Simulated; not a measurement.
# SiC (P6_3mc): from the first guess to the electronic structure, part 3 of 4

Task: find the zero-pressure cell of SiC (P6_3mc) and describe its electrons.

DFT r²SCAN, scalar-relativistic, plane waves, PAW (the target; the first runs use scalar-relativistic PBE). Earlier steps stand in the parts before.

## 5. Volume 10.337 Å³/atom, shape and atoms relaxed

File input.yaml:

```yaml
crystal:
  lattice:
    - [3.0755278798, 0.0, 0.0]
    - [-1.5377639399, 2.6634852739, 0.0]
    - [0.0, 0.0, 5.0473895487]
  atoms:
    - { symbol: Si, position: [0.3333333333, 0.6666666667, 0.0045711878] }
    - { symbol: Si, position: [0.6666666667, 0.3333333333, 0.5045711878] }
    - { symbol: C, position: [0.3333333333, 0.6666666667, 0.3804288122] }
    - { symbol: C, position: [0.6666666667, 0.3333333333, 0.8804288122] }
basis:
  ecutwfc: 500
  ecutrho_ratio: 4
kpoints:
  mp_grid: { grid: [8, 8, 6] }
hamiltonian:
  xc: r2scan
scf:
  occupations: { method: gaussian, width: 0.05 }
output:
  forces: true
  stress: true
  eigenvalues: true
relax:
  f_tol: 0.01
  max_steps: 40
  cell: { stress_tol: 0.1, fix: [volume] }
```

Command:

```sh
$ dft run input.yaml --threads 4 --pin off --max-ram 7168MiB --backend cpu --events-out ev --progress --plain --runs-dir out
```

What it wrote:

```text
Warning: RAYON_NUM_THREADS=4 ignored (pool sized by the plan → 4); use --threads N
Engine: dft, aarch64-unknown-linux-gnu
Pseudopotentials: kind: paw
Pseudopotential: Si, paw, valence charge 4, recommended cutoff 500 eV (meta_gga), Si.paw
Pseudopotential: C, paw, valence charge 4, recommended cutoff 500 eV (meta_gga), C.paw
Functional definition: r2SCAN
  parameter k0 = 0.174
  parameter k1 = 0.065
  parameter a1 = 4.9479
  exchange = r2scan_x(k0 = k0, k1 = k1, a1 = a1)
  correlation = r2scan_c
Crystal: 4 atoms, lattice volume = 41.346 Å³
Basis set: ecut = 500 eV, 1099 PW (Γ), exchange–correlation on 96×96×160 points (64 copies of the dense FFT grid, shifted against one another)
Bands: 12, of which v1, the nominal top of the filled ones, is band 8 counted from 1 (7 counted from 0)
Symmetry: 12 space group operations
Space group: P63mc (ITA 186), of the structure as read, at distance tolerance 3.5e-5 Å
k-points: 40 of 384 (time reversal used)
Non-local potential: Si, projectors of the file, l = 0: 2, l = 1: 2, l = 2: 2
Non-local potential: C, projectors of the file, l = 0: 2, l = 1: 2, l = 2: 1
PAW form: soft (Blöchl's): semilocal exchange-correlation on the pseudo side does not see the compensation charge
PAW frozen core: Si, regenerated for the run's functional (the file was generated under x = pbe(κ = 0.804, μ = 0.2195149727645171), c = pbe(β = 0.06672455060314922))
PAW frozen core: C, regenerated for the run's functional (the file was generated under x = pbe(κ = 0.804, μ = 0.2195149727645171), c = pbe(β = 0.06672455060314922))
PAW one-centre angular grid: Si, 302 points (default); XC on 160 Gauss nodes
PAW one-centre angular grid: C, 302 points (default); XC on 239 of its mesh's 2573 points in the sphere
Initial density: superposition of atomic densities (neutral atoms: chi_scale 0, normalization atom), corrected by the library's trained network
Initial wavefunctions: pseudopotential atomic-orbital guess
Functional: x = r2scan, c = r2scan; τ floored in thin density (d = 2e-4 eV/Å³)
SCF iter   1: F=—  HF=-1782.561035 eV  |F-HF|=—  |Δ(HF+E_count)|=         —  Δρ=5.87e-3  dr2=9.22e-3  dr2_τ=3.90e-1  ethr=1.77e-3  ⟨swp⟩=5.3  Hψ=3212  notcnv=0
preconditioner: auto → none  [insulator: Δε(μ)=2.882 eV  Ē_g=12.762 eV  σ=0.050 eV  W_gap=1.00  n_scr=2 (ndim 8)  ℏωp=23.1 eV  f_vac=0.000  D(μ)=0.00/eV (n_scr^D=0)  ε∞_Penn≈4.3]
SCF iter   2: F=—  HF=-1782.650861 eV  |F-HF|=—  |Δ(HF+E_count)|=   8.98e-2  Δρ=4.03e-3  dr2=3.59e-3  dr2_τ=6.62e-5  ethr=5.76e-5  ⟨swp⟩=2.0  Hψ=1280  notcnv=0
SCF iter   3: F=—  HF=-1782.650764 eV  |F-HF|=—  |Δ(HF+E_count)|=   9.66e-5  Δρ=1.21e-3  dr2=5.24e-4  dr2_τ=1.02e-5  ethr=2.24e-5  ⟨swp⟩=2.1  Hψ=908  notcnv=0
SCF iter   4: F=—  HF=-1782.650818 eV  |F-HF|=—  |Δ(HF+E_count)|=   5.33e-5  Δρ=1.70e-4  dr2=8.08e-6  dr2_τ=2.24e-6  ethr=3.27e-6  ⟨swp⟩=2.1  Hψ=777  notcnv=0
SCF iter   5: F=—  HF=-1782.650818 eV  |F-HF|=—  |Δ(HF+E_count)|=   1.02e-7  Δρ=6.10e-5  dr2=9.90e-7  dr2_τ=3.99e-8  ethr=5.05e-8  ⟨swp⟩=2.0  Hψ=783  notcnv=0
SCF iter   6: F=—  HF=-1782.650818 eV  |F-HF|=—  |Δ(HF+E_count)|=   3.24e-7  Δρ=1.93e-5  dr2=1.03e-7  dr2_τ=1.13e-9  ethr=6.19e-9  ⟨swp⟩=2.0  Hψ=800  notcnv=0
SCF iter   7: F=-1782.650818 eV  HF=-1782.650818 eV  |F-HF|=6.98e-11  |Δ(HF+E_count)|=   2.39e-8  Δρ=4.17e-6  dr2=5.44e-9  dr2_τ=5.05e-11  ethr=6.25e-10  ⟨swp⟩=4.0  Hψ=1580  notcnv=0
SCF 1 converged in 7 iterations: F = -1782.650818 eV  dr2 = 5.44e-9
relax step   1: F+E_penalty+E_count = -1782.65081796 eV  Δ(F+E_penalty+E_count) = +0.000e0 eV  max|allowed force component| = 2.401e-3 eV/Å  Δτ_max = 0.0000 Å  P = +0.008 GPa  Ω = 41.346 Å³  fix = [volume]  reactions: volume +0.008 GPa  (7 SCF iters, dr2 threshold 1.00e-7 eV, accepted)
Initial density: handed on by an earlier stage of this run
Initial wavefunctions: pseudopotential atomic-orbital guess (no wavefunctions were taken with the density)
iter 1 solved again at ethr=4.13e-8 eV; its pass at ethr=3.10e-3 eV (dr2=6.60e-6 eV) is discarded
SCF iter   1: F=—  HF=-1782.650818 eV  |F-HF|=—  |Δ(HF+E_count)|=         —  Δρ=4.32e-6  dr2=5.62e-9  dr2_τ=5.46e-11  ethr=4.13e-8  ⟨swp⟩=3.3  Hψ=4708  notcnv=0
preconditioner: auto → none  [insulator: Δε(μ)=2.912 eV  Ē_g=12.756 eV  σ=0.050 eV  W_gap=1.00  n_scr=2 (ndim 8)  ℏωp=23.1 eV  f_vac=0.000  D(μ)=0.00/eV (n_scr^D=0)  ε∞_Penn≈4.3]
SCF iter   2: F=—  HF=-1782.650818 eV  |F-HF|=—  |Δ(HF+E_count)|=   4.25e-7  Δρ=2.07e-6  dr2=7.77e-10  dr2_τ=7.51e-11  ethr=3.51e-11  ⟨swp⟩=2.5  Hψ=846  notcnv=0
SCF iter   3: F=-1782.650818 eV  HF=-1782.650818 eV  |F-HF|=1.34e-11  |Δ(HF+E_count)|=  3.53e-10  Δρ=5.95e-7  dr2=1.00e-10  dr2_τ=1.41e-11  ethr=1.00e-12  ⟨swp⟩=5.8  Hψ=2292  notcnv=0
SCF 2 converged in 3 iterations: F = -1782.650818 eV  dr2 = 1.00e-10
relax step   2: F+E_penalty+E_count = -1782.65081796 eV  Δ(F+E_penalty+E_count) = -9.375e-10 eV  max|allowed force component| = 2.402e-3 eV/Å  Δτ_max = 0.0000 Å  P = +0.008 GPa  Ω = 41.346 Å³  fix = [volume]  reactions: volume +0.008 GPa  stress off target by 5.72e-2 GPa on what of the cell is left free  SCF on the basis re-selected at this cell (its energy is not comparable with the rows above)  (3 SCF iters)
basis re-selected at this cell: Δ(F+E_penalty+E_count) = -9.375e-10 eV, ΔP = -0.000 GPa vs the last step (what re-selecting the basis moved, of the pressure what is left beyond the Pulay correction that the steps carried, after the strain that the cell walked since its last selection, with what the two solves' SCF thresholds leave and, on support functions, any second-order correction that the steps lacked; it is no measure of the basis error at this ecutwfc). This SCF's stress stands 5.72e-2 GPa from its target on what of the cell is left free (relax.cell.stress_tol is 1.00e-1 GPa) and its largest allowed force component is 2.40e-3 eV/Å (relax.f_tol is 1.00e-2 eV/Å): within both
SCF converged after 3 iterations
Free energy (F): -1782.650818 eV
Harris-Foulkes:  -1782.650818 eV  (|F-HF|=1.34e-11)
Internal energy: -1782.650818 eV  (E = F + TS)
E sigma→0 (E₀):  -1782.650818 eV
Fermi energy:    10.980477 eV
--- Per-component energies (eV) ---
  E_band       = 51.185549
  E_kinetic    = 272.236036
  E_local      = -208.972046  (includes V_loc(G=0)·N_el)
  E_nonlocal   = 100.680424
  E_hartree    = 65.876842
  E_xc         = -202.784935
  E_vxc        = -237.379938  (∫ρ·V_xc dr)
  E_paw        = -1240.570022  (= ΣΔE_a)
  E_vpaw       = -18.274995  (= ΣTr[D̂ρ^β])
  E_aug_tail   = 0.000016  (compensation charges beyond the density's cutoff)
  E_vtau       = 11.142268  (kinetic-family band-sum trace: ∫τ·v_τ [+ j·A + Jᵃ·Aᵃ] dr)
  E_ewald      = -568.914719
  E_core_change = -0.202413  (= ΣΔE_core)
  E_smearing   = -0.000000  (= −TS)
  E_closure    = -0.000000  (closes the sum)
  Σ components = -1782.650818   (vs F -1782.650818, Δ=0.00e0)
--- Forces (eV/Å), atoms counted from 1 ---
  atom   1  Si     0.00000000     0.00000000     0.00240397
  atom   2  Si     0.00000000    -0.00000000     0.00240397
  atom   3  C      0.00000000     0.00000000    -0.00240074
  atom   4  C      0.00000000    -0.00000000    -0.00240074
  max |Σ_I F_I| component: 6.48e-6 eV/Å
--- Stress (GPa, compression-positive) ---
       -0.020525       0.000000      -0.000000
        0.000000      -0.020525      -0.000000
       -0.000000      -0.000000       0.065287
  P = ⅓ Tr σ = 0.0081 GPa (0.081 kbar)
--- Band table (eV; the first three rows and the last of 40) ---
  k-point 0: bands = ["-6.8291", "-3.1998", "0.5344", "8.1414", "8.1414", "9.4162", "9.5252", "9.5252", "14.8877", "16.2794", "16.7148", "16.7148"]
  k-point 1: bands = ["-6.6883", "-3.7313", "1.2963", "8.2212", "8.2212", "8.6488", "9.4171", "9.4171", "15.0177", "16.7583", "16.7583", "16.8604"]
  k-point 2: bands = ["-6.2706", "-4.6995", "2.9405", "6.9175", "8.4472", "8.4472", "9.1348", "9.1348", "15.4007", "16.7705", "16.9633", "16.9633"]
  k-point 39: bands = ["-2.1044", "-2.1044", "1.4569", "1.4569", "4.1120", "4.1120", "7.6504", "7.6504", "14.8115", "14.8115", "16.4702", "16.4702"]
--- Relaxed structure (1 steps of the walk, 1 accepted, 1 SCFs on fresh bases) ---
  F+E_penalty+E_count = -1782.65081796 eV   max|allowed force component| = 2.402e-3 eV/Å   (the final SCF, on the basis selected at the relaxed cell)
  cell:  # Å, volume = 41.3463 Å³
    - [3.0755278797687695, 0.0, 0.0]
    - [-1.5377639398843848, 2.663485273927047, 0.0]
    - [0.0, 0.0, 5.0473895487]
  atoms:
    - { symbol: Si, position: [0.33333333333333326, 0.6666666666666665, 0.0045711878] }
    - { symbol: Si, position: [0.6666666666666665, 0.33333333333333326, 0.5045711878] }
    - { symbol: C, position: [0.33333333333333326, 0.6666666666666665, 0.3804288122] }
    - { symbol: C, position: [0.6666666666666665, 0.33333333333333326, 0.8804288122000001] }
```

Run time: 2.5 s. Hardware: 4 threads of Arm Neoverse V2, shared host; peak memory 0.43 GiB.

Relaxation path:

```csv
step,energy from step 1 (meV/atom),largest force component (eV/Å),pressure (GPa),volume (Å³/atom)
1,0.0,0.002,0.01,10.337
2,0.0,0.002,0.01,10.337
```

Step 1 is the start. Step 2 repeats the geometry before it on a plane-wave basis chosen anew for the final cell, which leaves the energy as it was. The run keeps the 12 symmetry operations that it found, so it can't reach a distortion that breaks them.

In short: volume 10.337 Å³/atom, pressure 0.01 GPa, gap on the mesh 2.91 eV.

## 6. The way to zero pressure

```csv
step,level,mesh,relaxed,volume (Å³/atom),pressure (GPa)
2,PBE,8×8×4,all,10.497,0.12
3,r²SCAN,8×8×6,"shape, atoms",10.497,-3.40
4,r²SCAN,8×8×6,"shape, atoms",10.259,1.75
5,r²SCAN,8×8×6,"shape, atoms",10.337,0.01
```

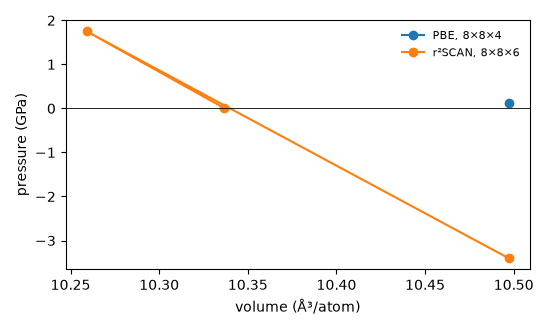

Pressure against volume, run by run.

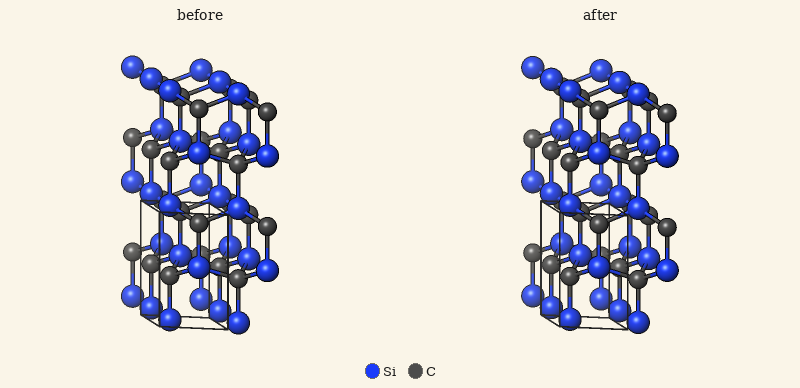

Before and after, drawn at the same scale.

How the cell compares, before and after:

| cell as typed | before | after | change |
| --- | --- | --- | --- |
| a (Å) | 3.086 | 3.076 | -0.3 % |
| b (Å) | 3.086 | 3.076 | -0.3 % |
| c (Å) | 5.065 | 5.047 | -0.3 % |
| volume (Å³/atom) | 10.444 | 10.337 | -1.0 % |
| shortest distance (Å) | 1.875 | 1.883 | +0.4 % |
| space group | P6_3mc | P6_3mc | same |

[end of part 3 of 4]
